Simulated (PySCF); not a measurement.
# CH3F (fluoromethane): CCSDT(Q)/STO-3G

What is the energy change on altering one bond length of CH3F (fluoromethane) at CCSDT(Q)/STO-3G? 

The results are computed with PySCF 2.14.0.

8 further runs of the same task are left out: 8 set aside as unsound or not needed.

**What is known from experiment.**

The species is fluoromethane, a symmetric top of C₃ᵥ symmetry, and most of the values are compiled ones from reference works. The compiled geometry has a C–F bond of 1.383 Å, a C–H bond of 1.100 Å and an H–C–H angle of 110.6° [6]; a rounded C–F length of 139 pm is also tabulated [10]. Hard X-ray diffraction on the fluid near and above its critical point gave a C–F distance of 1.416 ± 0.008 Å, independent of density [9]. This distance, called an equilibrium one in the source, comes from a Debye-equation fit with a separate displacement parameter [9]. It exceeds the compiled 1.383 Å by 0.033 Å, about four times its stated uncertainty, and is unusually long for this molecule, so it is a poor reference for the free-molecule geometry. The rotational constant B, perpendicular to the symmetry axis, is 25536.12 MHz [8]. An older microwave value of 0.851204 cm⁻¹ [7] is about 0.07% lower on conversion; the former is preferred because it matches the well-established ground-state constant.

The C–F stretch ν₃ of the isolated monomer lies at 1048.6 cm⁻¹ in the infrared [13]. An older compiled value puts the CH₃ deformation ν₂ at 1468 cm⁻¹ [14], but this figure is closer to the degenerate deformation ν₅, which lies slightly above ν₂, so the assignment is doubtful. The electric dipole moment is given as 6.19 × 10⁻³⁰ C m [1], 1.85 D [2] and 1.858 D [3], which agree to within 0.01 D. The mean static polarisability, from the dielectric constant, is 3.30 × 10⁻⁴⁰ C² m² J⁻¹ [1].

Photoelectron spectroscopy gives an adiabatic ionisation energy of 12.54 eV and a vertical one of 13.05 eV for the 2e orbital [4]; another compilation has 12.47 eV for the first ionisation energy [5]. The vertical value is the one to set beside a calculation at the fixed geometry of the neutral molecule. Core-level binding energies from X-ray photoelectron spectroscopy are 293.6 ± 0.2 eV for C 1s and 692.4 ± 0.2 eV for F 1s [11]. The proton affinity is 598.9 kJ/mol [12], and the C–F bond strength, for dissociation into CH₃ and F, is 460 kJ/mol [10]. Relative to a static calculation, anharmonicity lowers the C–F stretch by roughly 20–30 cm⁻¹, zero-point energy lowers the bond strength by roughly 25 kJ/mol, and the dielectric polarisability includes a positive vibrational part beyond the electronic one.

The compiled ¹H NMR shifts of the methyl protons are 4.26 ppm [18], 4.3 ppm [17] and 4.5 ppm [16], and the geminal ²J(H–H) coupling is −9.6 Hz [15]; these are suited only to coarse comparison.

Sources

[1] a printed reference work, on molecular polarisabilities and hyperpolarisabilities of small molecules
[2] a printed reference work, on gas-phase electric dipole moments of small molecules
[3] a printed reference work, on permittivity and dipole moments of gases
[4] a printed reference work, on ionization energies of small gas-phase molecules
[5] a printed reference work, on gas-phase proton affinities and ionisation energies
[6] a printed reference work, on calculated and experimental geometries of small molecules
[7] a printed reference work, on microwave rotational spectroscopy of symmetric top molecules
[8] a printed reference work, on rotational energy levels of symmetric rotor molecules
[9] "The structure of fluid trifluoromethane and methylfluoride" (2000, arXiv:cond-mat/0006157)
[10] a printed reference work, on naming, properties and preparation of alkyl halides
[11] a printed reference work, on core-level binding energies of small gas molecules
[12] a printed reference work, on gas-phase proton affinities of small molecules
[13] a printed reference work, on infrared predissociation spectroscopy of size-selected molecular clusters
[14] a printed reference work, on photoelectron spectra of fluoromethanes and halogenated ethane
[15] a printed reference work, on geminal proton coupling constants in NMR spectroscopy
[16] a printed reference work, on proton NMR chemical shifts of organic groups
[17] a printed reference work, on proton NMR shifts, units and azeotrope tables
[18] a printed reference work, on proton NMR chemical shifts and substituent effects

The runs below aren't set against these values.

### 1 The structure to begin with

CH3F has 5 atoms, charge 0, and is taken as a singlet. As SMILES, `CF`. The coordinates come from a PBE0-D4/def2-TZVP relaxation.

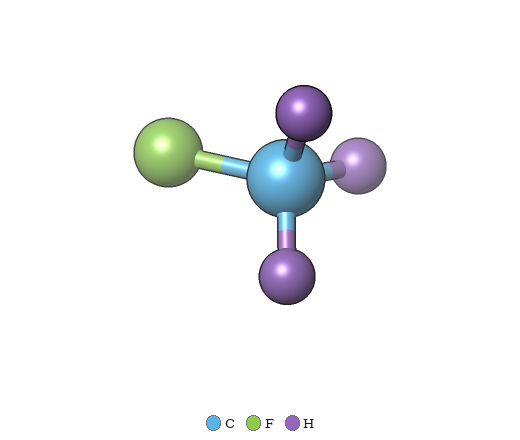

The structure, seen from a chosen angle (carbon blue, fluorine green, hydrogen purple).

### 2 A single-point energy at CCSDT(Q)/STO-3G

Input file run.py:

```python
# CF
from pyscf import gto, scf, cc

molecule = gto.M(
    atom='''
C   -0.050700   0.032900   0.007800
F    1.094100  -0.710500  -0.168600
H   -0.918700  -0.626900  -0.058000
H   -0.104800   0.796000  -0.772000
H   -0.019800   0.508500   0.990700
''',
    spin=0,
    max_memory=1860,
    basis='sto-3g',
    verbose=3,
)

hf = scf.RHF(molecule)
hf.conv_tol = 1e-10
hf.kernel()
if not hf.converged:
    hf = hf.newton().run(hf.mo_coeff, hf.mo_occ)

mycc = cc.CCSDT(hf, frozen=2)
mycc.kernel()
e_bracket, e_q = mycc.ccsdt_q()
e_final = mycc.e_tot + e_q
print('E(%s) = %.9f' % ('CCSDT(Q)', e_final))
```

Run with:

```bash
$ OMP_NUM_THREADS=1 python run.py
```

What it wrote:

```text
converged SCF energy = -137.168416395653
_make_eris_incore_RCCSDT

WARN: A large `blksize` is being used, which may cause large memory consumption
      for storing contraction intermediates. If memory is sufficient, consider using
      `pyscf.cc.rccsdt_highm.RCCSDT` instead.

RCCSDT converged
E(RCCSDT) = -137.2627421261686   E_corr = -0.0943257305161004
E_corr(same-spin) = -0.00467869483721002
E_corr(oppo-spin) = -0.0896470356788904
_make_eris_incore_RCCSDT
E(CCSDT(Q)) = -137.262774616
```

Wall time 1.2 s (1 thread of Intel Xeon Platinum 8488C (Sapphire Rapids), shared host); peak memory 0.1 GiB.

### 3 The distorted shape at the same level

Input file input.py:

```python
from pyscf import gto, scf, cc

mol = gto.M(
    atom='''
C      0.383276     0.362782     0.040698
F      1.528076    -0.380618    -0.135702
H     -0.918700    -0.626900    -0.058000
H      0.329176     1.125882    -0.739102
H      0.414176     0.838382     1.023598
''',
    max_memory=1860,
    basis='sto-3g',
    verbose=4,
)

myscf = scf.RHF(mol)
myscf.conv_tol = 1e-10
myscf.kernel()
if not myscf.converged:
    myscf = myscf.newton().run(myscf.mo_coeff, myscf.mo_occ)

mycc = cc.CCSDT(myscf, frozen=2)
mycc.kernel()
e_bracket, e_q = mycc.ccsdt_q()
e_final = mycc.e_tot + e_q
print('E = %.10f Eh' % e_final)
```

Run with:

```bash
$ OMP_NUM_THREADS=1 python input.py
```

What it wrote:

```text
PySCF version 2.14.0

[INPUT] num. atoms = 5
[INPUT] num. electrons = 18
[INPUT] charge = 0
[INPUT] spin (= nelec alpha-beta = 2S) = 0
[INPUT] symmetry False subgroup None
[INPUT] Mole.unit = angstrom
[INPUT] Symbol           X                Y                Z      unit          X                Y                Z       unit  Magmom
[INPUT]  1 C      0.383276000000   0.362782000000   0.040698000000 AA    0.724286670119   0.685558622922   0.076908073818 Bohr   0.0
[INPUT]  2 F      1.528076000000  -0.380618000000  -0.135702000000 AA    2.887645137521  -0.719263778080  -0.256439614556 Bohr   0.0
[INPUT]  3 H     -0.918700000000  -0.626900000000  -0.058000000000 AA   -1.736091390638  -1.184669307490  -0.109604115225 Bohr   0.0
[INPUT]  4 H      0.329176000000   1.125882000000  -0.739102000000 AA    0.622052486780   2.127608628578  -1.396700358118 Bohr   0.0
[INPUT]  5 H      0.414176000000   0.838382000000   1.023598000000 AA    0.782679207368   1.584312367765   1.934319881653 Bohr   0.0

nuclear repulsion = 35.9345410724411
number of shells = 9
number of NR pGTOs = 39
number of NR cGTOs = 13
basis = sto-3g
ecp = {}

[... 37 lines left out ...]
converged SCF energy = -137.051129902431
[... 16 lines left out ...]
WARN: A large `blksize` is being used, which may cause large memory consumption
[... 13 lines left out ...]
Init t2, MP2 energy = -137.141644348289  E_corr(MP2) -0.090514445858
[... 16 lines left out ...]
RCCSDT converged
[... 5 lines left out ...]
E = -137.1828253837 Eh
```

It took 1.5 s on 1 thread of Intel Xeon Platinum 8488C (Sapphire Rapids), shared host; peak memory 0.11 GiB.

### 4 Summary of results

Level: CCSDT(Q)/STO-3G, 2 core orbitals frozen.

| quantity | value |
| --- | --- |
| first shape: total energy | -137.26277 Eh |
| first shape: dipole moment (Hartree–Fock density) | 1.15 D |
| first shape: HOMO energy (Hartree–Fock orbitals) | -11.33 eV |
| first shape: LUMO energy (Hartree–Fock orbitals) | 16.28 eV |
| first shape: HOMO–LUMO gap (Hartree–Fock orbitals) | 27.60 eV |
| first shape: correlation energy (2 core orbitals frozen) | -94.4 mEh |
| first shape: T1 diagnostic | 0.006 |
| distorted shape: total energy | -137.18283 Eh |
| distorted shape: dipole moment (Hartree–Fock density) | 1.02 D |
| distorted shape: HOMO energy (Hartree–Fock orbitals) | -9.50 eV |
| distorted shape: LUMO energy (Hartree–Fock orbitals) | 8.57 eV |
| distorted shape: HOMO–LUMO gap (Hartree–Fock orbitals) | 18.08 eV |
| distorted shape: correlation energy (2 core orbitals frozen) | -131.7 mEh |
| distorted shape: T1 diagnostic | 0.008 |
| energy change with the C1–H3 bond stretched from 1.092 to 1.638 Å | 2.176 eV |

**Reading.** With the C1–H3 bond stretched from 1.092 to 1.638 Å the energy rises by 2.18 eV (210 kJ/mol). The first shape isn't relaxed at this level, so the change isn't measured from a minimum. The minimal basis adds a large error of its own. Mulliken charges (distorted shape) of the mean-field density run from -0.14 on F2 to +0.06 on H4.
